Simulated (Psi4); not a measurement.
# CH3F (SMILES CF) at MP3/6-31+G(d,p) (Cartesian functions)

Wanted: a geometry optimisation of CH3F. 

The results are computed with Psi4 1.11.

1 further run of the same task is left out (set aside as unsound or not needed).

**Experimental background.**

The species is fluoromethane, a symmetric top of C₃ᵥ symmetry, and most of the values are compiled ones from reference works. The compiled geometry has a C–F bond of 1.383 Å, a C–H bond of 1.100 Å and an H–C–H angle of 110.6° [6]; a rounded C–F length of 139 pm is also tabulated [10]. Hard X-ray diffraction on the fluid near and above its critical point gave a C–F distance of 1.416 ± 0.008 Å, independent of density [9]. This distance, called an equilibrium one in the source, comes from a Debye-equation fit with a separate displacement parameter [9]. It exceeds the compiled 1.383 Å by 0.033 Å, about four times its stated uncertainty, and is unusually long for this molecule, so it is a poor reference for the free-molecule geometry. The rotational constant B, perpendicular to the symmetry axis, is 25536.12 MHz [8]. An older microwave value of 0.851204 cm⁻¹ [7] is about 0.07% lower on conversion; the former is preferred because it matches the well-established ground-state constant.

The C–F stretch ν₃ of the isolated monomer lies at 1048.6 cm⁻¹ in the infrared [13]. An older compiled value puts the CH₃ deformation ν₂ at 1468 cm⁻¹ [14], but this figure is closer to the degenerate deformation ν₅, which lies slightly above ν₂, so the assignment is doubtful. The electric dipole moment is given as 6.19 × 10⁻³⁰ C m [1], 1.85 D [2] and 1.858 D [3], which agree to within 0.01 D. The mean static polarisability, from the dielectric constant, is 3.30 × 10⁻⁴⁰ C² m² J⁻¹ [1].

Photoelectron spectroscopy gives an adiabatic ionisation energy of 12.54 eV and a vertical one of 13.05 eV for the 2e orbital [4]; another compilation has 12.47 eV for the first ionisation energy [5]. The vertical value is the one to set beside a calculation at the fixed geometry of the neutral molecule. Core-level binding energies from X-ray photoelectron spectroscopy are 293.6 ± 0.2 eV for C 1s and 692.4 ± 0.2 eV for F 1s [11]. The proton affinity is 598.9 kJ/mol [12], and the C–F bond strength, for dissociation into CH₃ and F, is 460 kJ/mol [10]. Relative to a static calculation, anharmonicity lowers the C–F stretch by roughly 20–30 cm⁻¹, zero-point energy lowers the bond strength by roughly 25 kJ/mol, and the dielectric polarisability includes a positive vibrational part beyond the electronic one.

The compiled ¹H NMR shifts of the methyl protons are 4.26 ppm [18], 4.3 ppm [17] and 4.5 ppm [16], and the geminal ²J(H–H) coupling is −9.6 Hz [15]; these are suited only to coarse comparison.

Sources

[1] a printed reference work, on molecular polarisabilities and hyperpolarisabilities of small molecules
[2] a printed reference work, on gas-phase electric dipole moments of small molecules
[3] a printed reference work, on permittivity and dipole moments of gases
[4] a printed reference work, on ionization energies of small gas-phase molecules
[5] a printed reference work, on gas-phase proton affinities and ionisation energies
[6] a printed reference work, on calculated and experimental geometries of small molecules
[7] a printed reference work, on microwave rotational spectroscopy of symmetric top molecules
[8] a printed reference work, on rotational energy levels of symmetric rotor molecules
[9] "The structure of fluid trifluoromethane and methylfluoride" (2000, arXiv:cond-mat/0006157)
[10] a printed reference work, on naming, properties and preparation of alkyl halides
[11] a printed reference work, on core-level binding energies of small gas molecules
[12] a printed reference work, on gas-phase proton affinities of small molecules
[13] a printed reference work, on infrared predissociation spectroscopy of size-selected molecular clusters
[14] a printed reference work, on photoelectron spectra of fluoromethanes and halogenated ethane
[15] a printed reference work, on geminal proton coupling constants in NMR spectroscopy
[16] a printed reference work, on proton NMR chemical shifts of organic groups
[17] a printed reference work, on proton NMR shifts, units and azeotrope tables
[18] a printed reference work, on proton NMR chemical shifts and substituent effects

The runs below aren't set against these values.

### Step 1. The system as given

The species is CH3F (5 atoms), meant as a singlet with charge 0. As SMILES, `CF`. One bond was lengthened or shortened from a relaxed shape. The run starts from this shape.

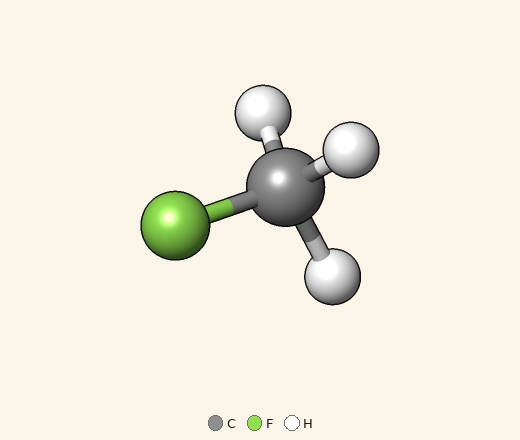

Viewed from a chosen angle; carbon grey, fluorine green, hydrogen white.

### Step 2. A structure relaxation at MP3/6-31+G(d,p) (Cartesian functions)

Input file ch3f.xyz:

```xyz
5
CH3F
C     -0.045292    -0.043383     0.085752
F      1.099508    -0.786783    -0.090648
H     -0.913292    -0.703183     0.019952
H     -0.104800     0.796000    -0.772000
H     -0.014392     0.432217     1.068652
```

Input file ch3f.py:

```python
import psi4

psi4.set_memory(1600000000)
psi4.set_num_threads(1)
psi4.core.set_output_file('run.log', False)

with open('ch3f.xyz') as f:
    atoms = ''.join(f.readlines()[2:])
m = psi4.geometry('0 1\n' + atoms + 'symmetry c1')

psi4.set_options({
    'mp_type': 'conv',
    'scf_type': 'pk',
    'geom_maxiter': 40,
    'g_convergence': 'gau',
})

E, wfn = psi4.optimize('mp3/6-31+G**', return_wfn=True)
print(f'total energy {E:.8f} hartree = {E * 27.211386:.5f} eV')
m.save_xyz_file('final.xyz', False)
for k, v in sorted(psi4.core.scalar_variables().items()):
    print(f'{k:45s} {v:18.10f}')
```

Command:

```sh
$ python ch3f.py
```

run.log:

```text
[...]
  Running in c1 symmetry.
[...]
  Nuclear repulsion =   37.063559251410076
[...]
  Multiplicity = 1
[...]
  Nalpha       = 9
  Nbeta        = 9
[...]
    Number of basis functions: 53
[...]
   @RHF iter   1:  -139.00882155017464   -6.50572e-01   4.83893e-03 DIIS/ADIIS
[...]
	SCS-MP2 Total Energy (a.u.)        :  -139.37455954806904
	SOS-MP2 Total Energy (a.u.)        :  -139.37308687171844
[...]
   @RHF iter   9:  -139.04874036968030   -2.84217e-14   7.06799e-11 DIIS
[...]
    Orbital Energies [Eh]
    ---------------------
    Doubly Occupied:
       1A    -26.290092     2A    -11.311926     3A     -1.583631
       4A     -0.959341     5A     -0.693672     6A     -0.693646
       7A     -0.670666     8A     -0.534548     9A     -0.534488
[...]
  @RHF Final Energy:  -139.04874036968030
   => Energetics <=
    Nuclear Repulsion Energy =             37.2354448943626224
    One-Electron Energy =                -266.0243502701417242
    Two-Electron Energy =                  89.7401650060988061
    Total Energy =                       -139.0487403696803028
[...]
 Multipole Moments:
 ------------------------------------------------------------------------------------
     Multipole            Electronic (a.u.)      Nuclear  (a.u.)        Total (a.u.)
 ------------------------------------------------------------------------------------
 L = 1.  Multiply by 2.5417464519 to convert [e a0] to [Debye]
 Dipole X            :          2.3022036           -3.0560322           -0.7538286
 Dipole Y            :         -1.4982163            1.9888225            0.4906062
 Dipole Z            :         -0.3513050            0.4663001            0.1149951
 Magnitude           :                                                    0.9067391
[...]
	SOS-PI-MP2 Total Energy (a.u.)     :  -139.40576381116497
[...]
	MP2 Total Energy (a.u.)            :  -139.38488451224947
[...]
	SCS-MP3 Total Energy (a.u.)        :  -139.38460438963111
[...]
	MP3 Total Energy (a.u.)            :  -139.39609035637929
[...]
    Final optimized geometry and variables:
    Molecular point group: c1
    Full point group: C1
    Geometry (in Angstrom), charge = 0, multiplicity = 1:
    C           -0.622004577342     0.404871949306     0.094821516916
    F            0.537134691295    -0.349607729993    -0.081906253768
    H           -1.476901546996    -0.260633568515     0.027290334212
    H           -0.662484973926     1.158062135215    -0.685954729988
    H           -0.579980831708     0.872248861937     1.073646971398
[...]
```

It took 6.3 s on 1 thread of AMD EPYC 9B45 (Zen 5), shared host; peak memory 0.3 GiB.

Step by step:

```
step  energy from the first frame kept (eV)  largest force (eV/Å)
   0                                 0.0000                2.9550
   1                                -0.1945                0.4318
   2                                -0.1966                0.2484
   3                                -0.1975                0.0212
   4                                -0.1975                0.0052
```

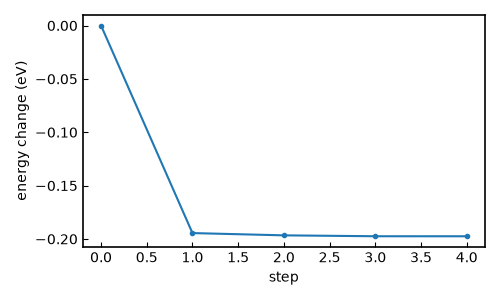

Energy along the run.

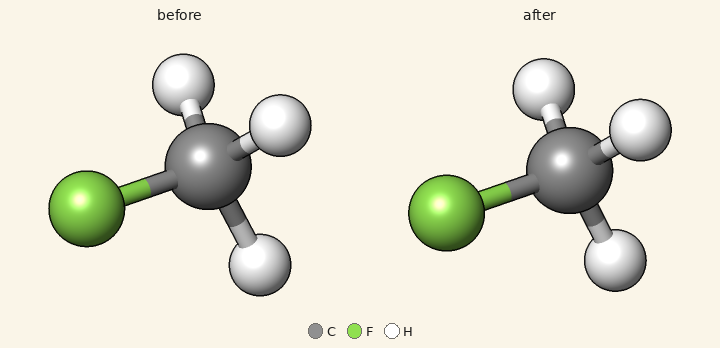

Before and after, at one scale.

After the run. Bond lengths: C1–F2 1.394 Å, C1–H3 1.085 Å, C1–H4 1.086 Å, C1–H5 1.085 Å. Angles: F2–C1–H3 108.4°, F2–C1–H4 108.4°, F2–C1–H5 108.4°, H3–C1–H4 110.6°, H3–C1–H5 110.5°, H4–C1–H5 110.6°.

### Step 3. Results

At MP3/6-31+G** (Cartesian functions):

```
                             quantity          value
              total energy at the end  -139.39609 Eh
  HOMO energy (Hartree–Fock orbitals)      -14.54 eV
  LUMO energy (Hartree–Fock orbitals)        2.22 eV
HOMO–LUMO gap (Hartree–Fock orbitals)       16.77 eV
                   correlation energy     -347.3 mEh
```

At the final geometry: Bond lengths: C1–F2 1.394 Å, C1–H3 1.085 Å, C1–H4 1.086 Å, C1–H5 1.085 Å. Angles: F2–C1–H3 108.4°, F2–C1–H4 108.4°, F2–C1–H5 108.4°, H3–C1–H4 110.6°, H3–C1–H5 110.5°, H4–C1–H5 110.6°. The optimisation took 5 steps and changed the energy by -0.197 eV.
